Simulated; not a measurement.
# Al2Cu: relaxing cell and atoms and phonons, part 2 of 2

The task, for Al2Cu: 2 runs in a chain (relaxing cell and atoms and phonons).

DFT PBE, scalar-relativistic, plane waves, PAW. The steps go on from the part before.

**3. Phonons: mesh 8×8×8**

It takes the final geometry of step 2.

input.yaml

```yaml
crystal:
  lattice:
    - [-3.029935319, 3.029935319, 2.436745167]
    - [3.029935319, -3.029935319, 2.436745167]
    - [3.029935319, 3.029935319, -2.436745167]
  atoms:
    - { symbol: Al, position: [0.6582717141, 0.1582717141, 0.8165434282] }
    - { symbol: Al, position: [0.1582717141, 0.3417282859, 0.5] }
    - { symbol: Al, position: [0.3417282859, 0.8417282859, 0.1834565718] }
    - { symbol: Al, position: [0.8417282859, 0.6582717141, 0.5] }
    - { symbol: Cu, position: [0.25, 0.25, 0.0] }
    - { symbol: Cu, position: [0.75, 0.75, 0.0] }
scf:
  occupations: { method: methfessel_paxton, width: 0.2 }
output:
  forces: true
  stress: true
  eigenvalues: true
hamiltonian:
  xc: pbe
kpoints:
  mp_grid: { grid: [8, 8, 8] }
phonons:
  method: dfpt
  qmesh: [2, 2, 2]
  electrical_resistivity: { mesh: [24, 24, 24], temperatures: [77, 100, 200, 295, 300, 400] }
```

Launch:

```
> dft run input.yaml --threads 16 --pin off --max-ram 61440MiB --backend cpu --events-out ev --progress --plain --runs-dir out
```

Log:

```text
Warning: RAYON_NUM_THREADS=16 ignored (pool sized by the plan → 16); use --threads N
Engine: dft, x86_64-unknown-linux-gnu
Pseudopotentials: kind: paw
Pseudopotential: Al, paw, valence charge 3, recommended cutoff 420 eV (normal), Al.paw
Pseudopotential: Cu, paw, valence charge 19, recommended cutoff 420 eV (normal), Cu.paw
Functional definition: PBE
  parameter kappa = 0.804
  parameter beta = 0.06672455060314922
  exchange = pbe_x(kappa = kappa, mu = beta*pi^2/3)
  correlation = pbe_c(beta = beta)
Crystal: 6 atoms, lattice volume = 89.482 Å³
Basis set: ecut = 420 eV, 1713 PW (Γ), exchange–correlation on 72×72×72 points (8 copies of the dense FFT grid, shifted against one another)
Bands: 31, of which v1, the nominal top of the filled ones, is band 25 counted from 1 (24 counted from 0)
Symmetry: 16 space group operations
k-points: 59 of 512
Non-local potential: Al, projectors of the file, l = 0: 2, l = 1: 2, l = 2: 1
Non-local potential: Cu, projectors of the file, l = 0: 3, l = 1: 2, l = 2: 3, l = 3: 1
PAW form: soft (Blöchl's): semilocal exchange-correlation on the pseudo side does not see the compensation charge
PAW one-centre angular grid: Al, 110 points (default); XC on 64 Gauss nodes
PAW one-centre angular grid: Cu, 590 points (default); XC on 64 Gauss nodes
Initial density: superposition of atomic densities (neutral atoms: chi_scale 0, normalization atom), corrected by the library's trained network
Initial wavefunctions: pseudopotential atomic-orbital guess
Functional: x = pbe(κ = 0.804, μ = 0.2195149727645171), c = pbe(β = 0.06672455060314922)
SCF iter   1: F=—  HF=-15401.313377 eV  |F-HF|=—  |Δ(HF+E_count)|=         —  Δρ=4.84e-3  dr2=1.88e-2  ethr=1.77e-3  ⟨swp⟩=7.2  Hψ=8756  notcnv=0
preconditioner: auto → Kerker (q_TF=auto, 2.476 Å⁻¹)  [metal: Δε(μ)=0.035 eV  Ē_g=7.127 eV  σ=0.200 eV  W_gap=0.15  n_scr=16 (ndim 8)  ℏωp=22.9 eV  f_vac=0.000  D(μ)=2.24/eV (n_scr^D=16)]
SCF iter   2: F=—  HF=-15401.312272 eV  |F-HF|=—  |Δ(HF+E_count)|=   1.10e-3  S|Δr|=    0.00e0  Δρ=1.28e-3  dr2=1.76e-3  ethr=3.75e-5  ⟨swp⟩=2.5  Hψ=3122  notcnv=0
SCF iter   3: F=—  HF=-15401.311868 eV  |F-HF|=—  |Δ(HF+E_count)|=   4.04e-4  S|Δr|=    0.00e0  Δρ=8.88e-4  dr2=1.39e-3  ethr=3.52e-6  ⟨swp⟩=2.0  Hψ=2463  notcnv=0
SCF iter   4: F=—  HF=-15401.311662 eV  |F-HF|=—  |Δ(HF+E_count)|=   2.06e-4  S|Δr|=    0.00e0  Δρ=1.54e-4  dr2=5.94e-5  ethr=2.79e-6  ⟨swp⟩=2.2  Hψ=2505  notcnv=0
SCF iter   5: F=—  HF=-15401.311658 eV  |F-HF|=—  |Δ(HF+E_count)|=   4.58e-6  S|Δr|=    0.00e0  Δρ=1.52e-4  dr2=1.24e-5  ethr=1.19e-7  ⟨swp⟩=2.1  Hψ=2664  notcnv=0
SCF iter   6: F=—  HF=-15401.311650 eV  |F-HF|=—  |Δ(HF+E_count)|=   7.50e-6  S|Δr|=    0.00e0  Δρ=1.22e-5  dr2=1.36e-7  ethr=2.49e-8  ⟨swp⟩=2.0  Hψ=2387  notcnv=0
SCF iter   7: F=—  HF=-15401.311649 eV  |F-HF|=—  |Δ(HF+E_count)|=   1.19e-6  S|Δr|=    0.00e0  Δρ=1.04e-5  dr2=5.84e-8  ethr=2.72e-10  ⟨swp⟩=2.2  Hψ=2997  notcnv=0
SCF iter   8: F=—  HF=-15401.311649 eV  |F-HF|=—  |Δ(HF+E_count)|=   7.68e-9  S|Δr|=    0.00e0  Δρ=2.90e-6  dr2=4.47e-9  ethr=1.17e-10  ⟨swp⟩=1.9  Hψ=2034  notcnv=0
SCF iter   9: F=—  HF=-15401.311649 eV  |F-HF|=—  |Δ(HF+E_count)|=   1.16e-9  S|Δr|=    0.00e0  Δρ=2.79e-7  dr2=5.27e-11  ethr=8.95e-12  ⟨swp⟩=2.0  Hψ=2442  notcnv=0
SCF iter  10: F=-15401.311649 eV  HF=-15401.311649 eV  |F-HF|=1.09e-11  |Δ(HF+E_count)|=  1.27e-11  S|Δr|=    0.00e0  Δρ=2.86e-8  dr2=6.45e-13  ethr=1.00e-12  ⟨swp⟩=8.4  Hψ=9106  notcnv=0
the search or the solves at the SCF's close seem to have found levels that the self-consistency loop had missed (the run counts 1). By its estimate they hold under 1e-12 electrons; where the run keeps them, the occupations were computed again with them
SCF 1 converged in 10 iterations: F = -15401.311649 eV  dr2 = 6.45e-13
NSCF: frozen V_eff on 59 k-points
WARN: eigensolver did not converge (k=46): 1 band(s) unlocked after 20 sweeps at ethr=2.50e-12 eV (storage-precision floor; scheduled 1.00e-12 eV) (lowest unlocked band 30, counted from 0; max residual 4.63e-6 eV among the unlocked bands, 4.63e-6 eV over every band; other slots of this pass that fall short are told together in one closing line; warning suppressed until the next SCF loop or pass starts)
NSCF: frozen V_eff on 260 k-points
DFPT response loops at q = (0, 0, 0) (fractional): preconditioner auto → Kerker (q_TF=auto, 2.476 Å⁻¹) (partly filled bands, converged f_vac=0.000); β = 1.00, the filter's whole step (`scf.mixing.beta` (0.50) is not read by the response loops under this deck's `scf.mixing.preconditioner`; to damp them name `kerker` or `kerker_dos`, under which they read `scf.mixing.beta`, and type it under 1.00, their step now; both keys bind the ground state too); Broyden in place of MSR1
NSCF: frozen V_eff on 520 k-points
DFPT response loops at q = (0, 0, -0.5) (fractional): mixed as the last ones told, above
NSCF: frozen V_eff on 520 k-points
DFPT response loops at q = (0, -0.5, 0) (fractional): mixed as the last ones told, above
NSCF: frozen V_eff on 520 k-points
DFPT response loops at q = (-0.5, -0.5, -0.5) (fractional): mixed as the last ones told, above
SCF iter   1: F=—  HF=-15401.313377 eV  |F-HF|=—  |Δ(HF+E_count)|=         —  Δρ=4.84e-3  dr2=1.88e-2  ethr=1.77e-3  ⟨swp⟩=7.2  Hψ=8756  notcnv=0
SCF iter   2: F=—  HF=-15401.312272 eV  |F-HF|=—  |Δ(HF+E_count)|=   1.10e-3  S|Δr|=    0.00e0  Δρ=1.28e-3  dr2=1.76e-3  ethr=3.75e-5  ⟨swp⟩=2.5  Hψ=3122  notcnv=0
SCF iter   3: F=—  HF=-15401.311868 eV  |F-HF|=—  |Δ(HF+E_count)|=   4.04e-4  S|Δr|=    0.00e0  Δρ=8.88e-4  dr2=1.39e-3  ethr=3.52e-6  ⟨swp⟩=2.0  Hψ=2463  notcnv=0
SCF iter   4: F=—  HF=-15401.311662 eV  |F-HF|=—  |Δ(HF+E_count)|=   2.06e-4  S|Δr|=    0.00e0  Δρ=1.54e-4  dr2=5.94e-5  ethr=2.79e-6  ⟨swp⟩=2.2  Hψ=2505  notcnv=0
SCF iter   5: F=—  HF=-15401.311658 eV  |F-HF|=—  |Δ(HF+E_count)|=   4.58e-6  S|Δr|=    0.00e0  Δρ=1.52e-4  dr2=1.24e-5  ethr=1.19e-7  ⟨swp⟩=2.1  Hψ=2664  notcnv=0
SCF iter   6: F=—  HF=-15401.311650 eV  |F-HF|=—  |Δ(HF+E_count)|=   7.50e-6  S|Δr|=    0.00e0  Δρ=1.22e-5  dr2=1.36e-7  ethr=2.49e-8  ⟨swp⟩=2.0  Hψ=2387  notcnv=0
SCF iter   7: F=—  HF=-15401.311649 eV  |F-HF|=—  |Δ(HF+E_count)|=   1.19e-6  S|Δr|=    0.00e0  Δρ=1.04e-5  dr2=5.84e-8  ethr=2.72e-10  ⟨swp⟩=2.2  Hψ=2997  notcnv=0
SCF iter   8: F=—  HF=-15401.311649 eV  |F-HF|=—  |Δ(HF+E_count)|=   7.68e-9  S|Δr|=    0.00e0  Δρ=2.90e-6  dr2=4.47e-9  ethr=1.17e-10  ⟨swp⟩=1.9  Hψ=2034  notcnv=0
SCF iter   9: F=—  HF=-15401.311649 eV  |F-HF|=—  |Δ(HF+E_count)|=   1.16e-9  S|Δr|=    0.00e0  Δρ=2.79e-7  dr2=5.27e-11  ethr=8.95e-12  ⟨swp⟩=2.0  Hψ=2442  notcnv=0
SCF iter  10: F=-15401.311649 eV  HF=-15401.311649 eV  |F-HF|=7.28e-12  |Δ(HF+E_count)|=  1.27e-11  S|Δr|=    0.00e0  Δρ=2.84e-8  dr2=6.37e-13  ethr=1.00e-12  ⟨swp⟩=3.0  Hψ=4083  notcnv=0
SCF 2 converged in 10 iterations: F = -15401.311649 eV  dr2 = 6.37e-13
NSCF: frozen V_eff on 59 k-points
NSCF: frozen V_eff on 59 k-points
NSCF: frozen V_eff on 1063 k-points
SCF converged after 10 iterations
Stability not checked: this state was not tested for a lower state beside it, because cold or Methfessel-Paxton smearing, or corrected tetrahedra, fill the levels in a way that the test cannot read (fill_not_monotonic; see scf.lower_state_search)
Free energy (F): -15401.311649 eV
Harris-Foulkes:  -15401.311649 eV  (|F-HF|=1.09e-11)
Internal energy: -15401.310964 eV  (E = F + TS)
E sigma→0 (E₀):  -15401.311478 eV
Entropy (-TS):   -0.000685 eV (-0.114 meV/atom)
Fermi energy:    10.344354 eV
--- Per-component energies (eV) ---
  E_band       = -931.104603
  E_kinetic    = 690.880121
  E_local      = -12439.295114  (includes V_loc(G=0)·N_el)
  E_nonlocal   = 809.010367
  E_hartree    = 5629.352650
  E_xc         = -340.067523
  E_vxc        = -349.753464  (∫ρ·V_xc dr)
  E_paw        = -5185.295470  (= ΣΔE_a)
  E_vpaw       = -900.652428  (= ΣTr[D̂ρ^β])
  E_aug_tail   = 0.000584  (compensation charges beyond the density's cutoff)
  E_ewald      = -4565.896579
  E_smearing   = -0.000685  (= −TS)
  E_closure    = -0.000000  (closes the sum)
  Σ components = -15401.311649   (vs F -15401.311649, Δ=0.00e0)
--- Forces (eV/Å), atoms counted from 1 ---
  atom   1  Al    -0.00375530    -0.00375530     0.00000000
  atom   2  Al     0.00375530    -0.00375530    -0.00000000
  atom   3  Al     0.00375530     0.00375530    -0.00000000
  atom   4  Al    -0.00375530     0.00375530     0.00000000
  atom   5  Cu     0.00000000    -0.00000000     0.00000000
  atom   6  Cu    -0.00000000     0.00000000    -0.00000000
  max |Σ_I F_I| component: 1.13e-17 eV/Å
--- Stress (GPa, compression-positive) ---
        0.595142       0.000000       0.000000
        0.000000       0.595142       0.000000
        0.000000      -0.000000      -1.320412
  P = ⅓ Tr σ = -0.0434 GPa (-0.434 kbar)
--- Band table (eV; the first three rows and the last of 59) ---
  k-point 0: bands = ["-103.3431", "-103.3343", "-60.7146", "-60.7146", "-60.7074", "-60.7059", "-60.7059", "-60.6117", "-0.4030", "5.0650", "5.2760", "5.2760", "5.2914", "6.2019", "6.3308", "6.6405", "6.9349", "7.1935", "7.1935", "7.4188", "7.4188", "8.3604", "8.9933", "9.1593", "9.1593", "9.5357", "9.9812", "10.4054", "11.7893", "11.7893", "12.0017"]
  k-point 1: bands = ["-103.3431", "-103.3343", "-60.7146", "-60.7146", "-60.7074", "-60.7059", "-60.7059", "-60.6117", "-0.2752", "4.8316", "5.2453", "5.2641", "5.3165", "6.1313", "6.3527", "6.5811", "6.6112", "6.8250", "7.1923", "7.1935", "7.5976", "8.7036", "8.7240", "8.8778", "9.2990", "9.6497", "10.5286", "11.0481", "12.1546", "12.2508", "12.2675"]
  k-point 2: bands = ["-103.3431", "-103.3343", "-60.7146", "-60.7146", "-60.7074", "-60.7059", "-60.7058", "-60.6117", "0.1063", "3.8717", "5.1734", "5.3186", "5.4267", "6.0027", "6.1936", "6.3375", "6.4151", "6.7427", "7.1896", "7.1936", "8.0248", "8.1384", "8.1759", "9.0178", "9.4936", "9.5255", "12.0096", "12.2551", "12.6912", "13.0419", "13.0598"]
  k-point 58: bands = ["-103.3431", "-103.3343", "-60.7146", "-60.7146", "-60.7074", "-60.7058", "-60.7058", "-60.6117", "3.4005", "3.4047", "3.5649", "3.5649", "5.0510", "5.5918", "5.5918", "5.7815", "5.9904", "6.2890", "6.2940", "6.6152", "7.0554", "7.1861", "7.1861", "8.5721", "12.8732", "13.2861", "13.2861", "13.6761", "14.3476", "15.0427", "15.0427"]
--- Phonons (Γ-DFPT): 4 representative perturbations + reference (Σ response iterations 19) ---
  ASR residual: 9.856e-6 → 0.000e0 eV/Å²; symmetrization residual: 9.222e-8 eV/Å²
  ASR residual per site (eV/Å²): 5.96e-6 5.96e-6 5.96e-6 5.96e-6 9.86e-6 9.86e-6
  Γ frequencies (cm⁻¹): 0.00 0.00 0.00 136.83 136.83 140.85 140.85 170.26 182.79 209.77 236.13 241.59 241.59 269.84 276.41 284.26 284.26 310.54
--- Phonons (arbitrary-q DFPT): 4 irreducible q on the 2×2×2 mesh ---
  q = [0.0000, 0.0000, 0.0000] (star 1, of the zone-centre solve; hermiticity 1.69e-8, symmetrization 2.10e-13): -0.00 0.00 0.00 136.83 136.83 140.85 140.85 170.26 182.79 209.77 236.13 241.59 241.59 269.84 276.41 284.26 284.26 310.54
  q = [0.0000, 0.0000, -0.5000] (star 2, 6 solved perturbations in 735 linear systems a pass and spin channel, the states on 260 of 512 k-point pairs; hermiticity 1.65e-8, symmetrization 2.96e-13): 72.82 80.94 124.21 126.82 133.61 154.28 158.83 161.64 179.05 222.79 229.43 235.03 235.95 242.11 263.26 273.44 282.99 304.90
  q = [0.0000, -0.5000, 0.0000] (star 4, 6 solved perturbations in 1230 linear systems a pass and spin channel, the states on 260 of 512 k-point pairs; hermiticity 2.97e-8, symmetrization 9.53e-13): 102.72 102.72 123.76 123.76 143.73 143.73 175.84 175.84 200.90 200.90 214.70 214.70 246.49 246.49 264.74 264.74 286.61 286.61
  q = [-0.5000, -0.5000, -0.5000] (star 1, 4 solved perturbations in 399 linear systems a pass and spin channel, the states on 260 of 512 k-point pairs; hermiticity 1.01e-8, symmetrization 7.87e-13): 110.33 110.33 123.78 123.78 127.64 159.02 159.02 183.51 183.51 194.03 203.41 228.59 258.11 259.83 259.83 274.30 281.02 286.78
  sum rule: each row above includes the acoustic sum rule's correction from the zone centre's row sums; it moved no ω² by more than (0.31 cm⁻¹)²
  mesh force constants: q→R imaginary residual 5.46e-18; ASR residual 9.856e-6 → 0.000e0 eV/Å²; symmetrization residual 5.329e-15 eV/Å²
  density of states and harmonic sums: on the 16×16×16 q-mesh, interpolated from the force constants of a 2×2×2 supercell (no non-analytic term)
  largest difference from the sums on the solved wave vectors: F 8.73e-2 eV, S 1.20e-4 and C_V 3.23e-5 eV/K
  zero-point energy: 0.216581 eV/cell   skipped modes (ω ≤ 0): 3   left out of the sums: 4.07e-5 of the cell's modes: C_V's classical limit lies that fraction below 3 k_B per atom; for a crystal, a wire or a layer, F and S can be off by more, and a phonons.interpolated_qmesh denser along its periods is the remedy for the sampling
--- Electrical resistivity: potentials and phonons of a 2×2×2 supercell ---
  scattering by harmonic phonons alone, with no dipole-dipole term; scattering by other electrons, impurities, surfaces and spin disorder is left out, and so is spin–orbit coupling
  the resistivity is that of a variational response, whose dependence on the energy is improved iteratively
  at the Fermi level of each mesh (of a tensor a third of its trace):
           mesh   spin    states/(eV spin)  plasma energy (eV)         λ      λ_tr    ħω_log (meV)
       24×24×24                     1.0162              8.7953    0.4110    0.3866          20.378
       12×12×12                     0.9967              8.5298    0.4020    0.3786          20.505
          6×6×6                     0.8044              7.0246    0.3352    0.3159          20.349
  resistivity on the deck's mesh, µΩ·cm:
     T (K)       trace/3  mesh converged            xx            yy            zz    lowest order   relaxation time
     77.00     6.2684e-1              no     6.3456e-1     6.3456e-1     6.1142e-1       7.3455e-1         6.0415e-1
    100.00      1.1075e0              no      1.1233e0      1.1233e0      1.0759e0        1.2244e0          1.0846e0
    200.00      3.3931e0              no      3.4601e0      3.4601e0      3.2590e0        3.4891e0          3.4720e0
    295.00      5.4585e0              no      5.5753e0      5.5753e0      5.2251e0        5.5600e0          5.6408e0
    300.00      5.5647e0              no      5.6840e0      5.6840e0      5.3262e0        5.6670e0          5.7521e0
    400.00      7.6575e0              no      7.8265e0      7.8265e0      7.3196e0        7.7841e0          7.9415e0
  mean free path at 77 K (of a tensor a third of its trace): 146 nm by what each carries, 121 by the Fermi surface alone
  Hall coefficient in a weak field at 77 K (a third of the trace): 2.504e-11 m³/C (as a tensor it moves by 8.1 % between the two finest meshes); by each state's relaxation time: 1.080e-12 m³/C; by a constant relaxation time: 2.268e-11 m³/C
  mean free path at 100 K (of a tensor a third of its trace): 79.8 nm by what each carries, 68.7 by the Fermi surface alone
  Hall coefficient in a weak field at 100 K (a third of the trace): 1.873e-11 m³/C (as a tensor it moves by 6.5 % between the two finest meshes); by each state's relaxation time: 6.410e-13 m³/C; by a constant relaxation time: 2.280e-11 m³/C
  mean free path at 200 K (of a tensor a third of its trace): 24.7 nm by what each carries, 22.4 by the Fermi surface alone
  Hall coefficient in a weak field at 200 K (a third of the trace): 1.063e-11 m³/C (as a tensor it moves by 3.8 % between the two finest meshes); by each state's relaxation time: 4.288e-13 m³/C; by a constant relaxation time: 2.345e-11 m³/C
  mean free path at 295 K (of a tensor a third of its trace): 15.3 nm by what each carries, 13.9 by the Fermi surface alone
  Hall coefficient in a weak field at 295 K (a third of the trace): 9.708e-12 m³/C (as a tensor it moves by 2.8 % between the two finest meshes); by each state's relaxation time: 8.821e-13 m³/C; by a constant relaxation time: 2.387e-11 m³/C
  mean free path at 300 K (of a tensor a third of its trace): 15.0 nm by what each carries, 13.7 by the Fermi surface alone
  Hall coefficient in a weak field at 300 K (a third of the trace): 9.691e-12 m³/C (as a tensor it moves by 2.8 % between the two finest meshes); by each state's relaxation time: 9.020e-13 m³/C; by a constant relaxation time: 2.388e-11 m³/C
  mean free path at 400 K (of a tensor a third of its trace): 10.9 nm by what each carries, 9.93 by the Fermi surface alone
  Hall coefficient in a weak field at 400 K (a third of the trace): 9.554e-12 m³/C (as a tensor it moves by 2.2 % between the two finest meshes); by each state's relaxation time: 1.222e-12 m³/C; by a constant relaxation time: 2.417e-11 m³/C
  the resistivity times a path that all electrons share, by the Fermi surface of the deck's mesh alone (a third of the trace): 7.626e-16 Ω·m²
  not converged in the mesh (λ; λ_tr; the resistivity at 77 K by 7.03 %; the resistivity at 100 K by 7.06 %; the resistivity at 200 K by 7.14 %; the resistivity at 295 K by 7.08 %; the resistivity at 300 K by 7.08 %; the resistivity at 400 K by 6.96 %): between neighbouring meshes, the two finest first, λ moves by 2.19 % and 16.63 %, λ_tr by 2.26 % and 16.54 % and the resistivity by up to 7.14 % and 26.46 %; an estimate, no bound, puts it up to 3.8e-7 % above the Boltzmann equation's exact value after up to 4 iterations (at most 30 are made, fewer where the estimate is under 1.0e-6 % of each spin channel's own resistivity)
  vibrations of 8 cells: unjudged by the run; compare a larger repeat
  the changes of the potential over all sites missed a rigid shift's by 0.00 % (the site terms' by 0.02 %)
  at the force constants' own smearing the fine mesh and the k-points of their solves give squared frequencies that differ by 13.7 % of the larger at the most, at (0, 0, -0.5)
```

It took 24 min on 16 threads of Intel Xeon at 2.50GHz (Skylake/Cascade Lake), shared host; peak memory 14 GiB.

Harmonic thermodynamics from phthermo.tsv, per atom:

```tsv
T (K)	F_vib (meV)	S (k_B)	C_V (k_B)
0	36.1	0.00	0.00
10	36.1	0.00	0.00
20	36.1	0.01	0.04
30	36.1	0.05	0.16
40	36.0	0.12	0.35
50	35.9	0.22	0.58
60	35.6	0.35	0.82
70	35.2	0.49	1.06
80	34.7	0.65	1.28
90	34.1	0.81	1.48
100	33.3	0.98	1.65
110	32.4	1.14	1.81
120	31.4	1.31	1.94
130	30.2	1.47	2.05
140	28.8	1.62	2.15
150	27.4	1.77	2.24
160	25.8	1.92	2.31
170	24.1	2.06	2.38
180	22.2	2.20	2.43
190	20.3	2.33	2.48
200	18.2	2.46	2.53
210	16.0	2.59	2.57
220	13.8	2.71	2.60
230	11.4	2.82	2.63
240	8.9	2.93	2.66
250	6.3	3.04	2.68
260	3.7	3.15	2.70
270	0.9	3.25	2.72
280	-1.9	3.35	2.74
290	-4.9	3.45	2.76
300	-7.9	3.54	2.77
310	-11.0	3.63	2.79
320	-14.1	3.72	2.80
330	-17.4	3.81	2.81
340	-20.7	3.89	2.82
350	-24.1	3.97	2.83
360	-27.6	4.05	2.84
370	-31.1	4.13	2.85
380	-34.7	4.21	2.86
390	-38.3	4.28	2.86
400	-42.1	4.35	2.87
410	-45.8	4.43	2.87
420	-49.7	4.49	2.88
430	-53.6	4.56	2.89
440	-57.5	4.63	2.89
450	-61.6	4.69	2.90
460	-65.6	4.76	2.90
470	-69.8	4.82	2.90
480	-73.9	4.88	2.91
490	-78.2	4.94	2.91
500	-82.5	5.00	2.91
510	-86.8	5.06	2.92
520	-91.2	5.11	2.92
530	-95.6	5.17	2.92
540	-100.1	5.22	2.93
550	-104.6	5.28	2.93
560	-109.2	5.33	2.93
570	-113.8	5.38	2.93
580	-118.5	5.43	2.94
590	-123.2	5.48	2.94
600	-127.9	5.53	2.94
610	-132.7	5.58	2.94
620	-137.5	5.63	2.94
630	-142.4	5.68	2.95
640	-147.3	5.72	2.95
650	-152.3	5.77	2.95
660	-157.3	5.81	2.95
670	-162.3	5.86	2.95
680	-167.4	5.90	2.95
690	-172.5	5.95	2.95
700	-177.6	5.99	2.96
710	-182.8	6.03	2.96
720	-188.0	6.07	2.96
730	-193.2	6.11	2.96
740	-198.5	6.15	2.96
750	-203.8	6.19	2.96
760	-209.2	6.23	2.96
770	-214.6	6.27	2.96
780	-220.0	6.31	2.96
790	-225.5	6.35	2.97
800	-230.9	6.38	2.97
810	-236.5	6.42	2.97
820	-242.0	6.46	2.97
830	-247.6	6.49	2.97
840	-253.2	6.53	2.97
850	-258.8	6.56	2.97
860	-264.5	6.60	2.97
870	-270.2	6.63	2.97
880	-275.9	6.67	2.97
890	-281.7	6.70	2.97
900	-287.5	6.73	2.97
910	-293.3	6.77	2.97
920	-299.2	6.80	2.97
930	-305.0	6.83	2.97
940	-310.9	6.86	2.98
950	-316.9	6.89	2.98
960	-322.8	6.93	2.98
970	-328.8	6.96	2.98
980	-334.8	6.99	2.98
990	-340.8	7.02	2.98
1000	-346.9	7.05	2.98
```

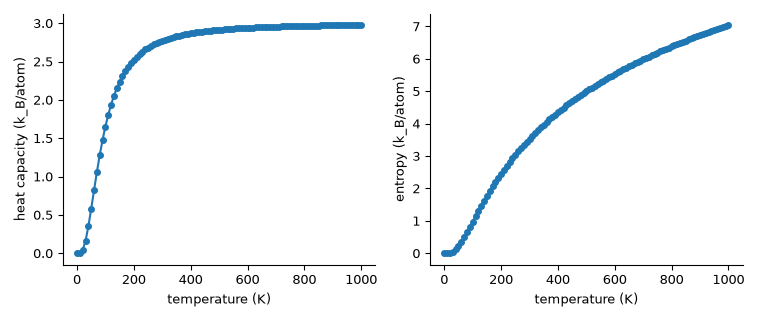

Harmonic heat capacity and entropy; the classical limit of the heat capacity is 3 k_B.

Phonon-limited resistivity from the Boltzmann equation on a 24×24×24 mesh (μΩ·cm):

```tsv
T (K)	ρxx	ρyy	ρzz
77	0.635	0.635	0.611
100	1.12	1.12	1.08
200	3.46	3.46	3.26
295	5.58	5.58	5.23
300	5.68	5.68	5.33
400	7.83	7.83	7.32
```

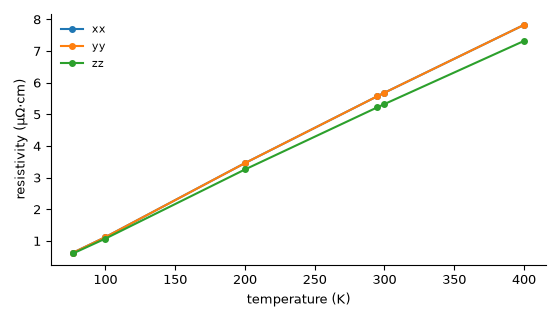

Resistivity against temperature.

**4. Summary of results**

This closing draws on all 2 parts.

```
step  volume (Å³/atom)  pressure (GPa)  energy (eV)  gap on the mesh (eV)  time
   2             14.91             0.0   -15401.329                  0.00  23 s
```

```
                           quantity                                                                      value
relaxed cell, step 2 (conventional)  a = 6.060 Å, b = 6.060 Å, c = 4.873 Å, α = 90.00°, β = 90.00°, γ = 90.00°
    highest frequency on the q mesh                                                                   311 cm⁻¹
                  zero-point energy                                                              36.1 meV/atom
                 S and C_V at 300 K                                                     3.54 and 2.77 k_B/atom
               resistivity at 300 K                                                             5.7, 5.3 μΩ·cm
                coupling constant λ                                                                       0.41
```

**Reading.** No mode on the given mesh is imaginary. At 300 K the heat capacity has reached 92 % of the Dulong–Petit value, so most modes are already excited. The electron–phonon coupling λ = 0.41 is weak. A measured lattice constant a of Al2Cu is 6.067 Å (a printed reference work, monograph); the calculated 6.060 Å misses it by -0.1 %. A measured lattice constant c of Al2Cu is 4.877 Å (a printed reference work, monograph); the calculated 4.873 Å misses it by -0.1 %. That is the cell relaxed with PBE, without thermal expansion or zero-point motion.
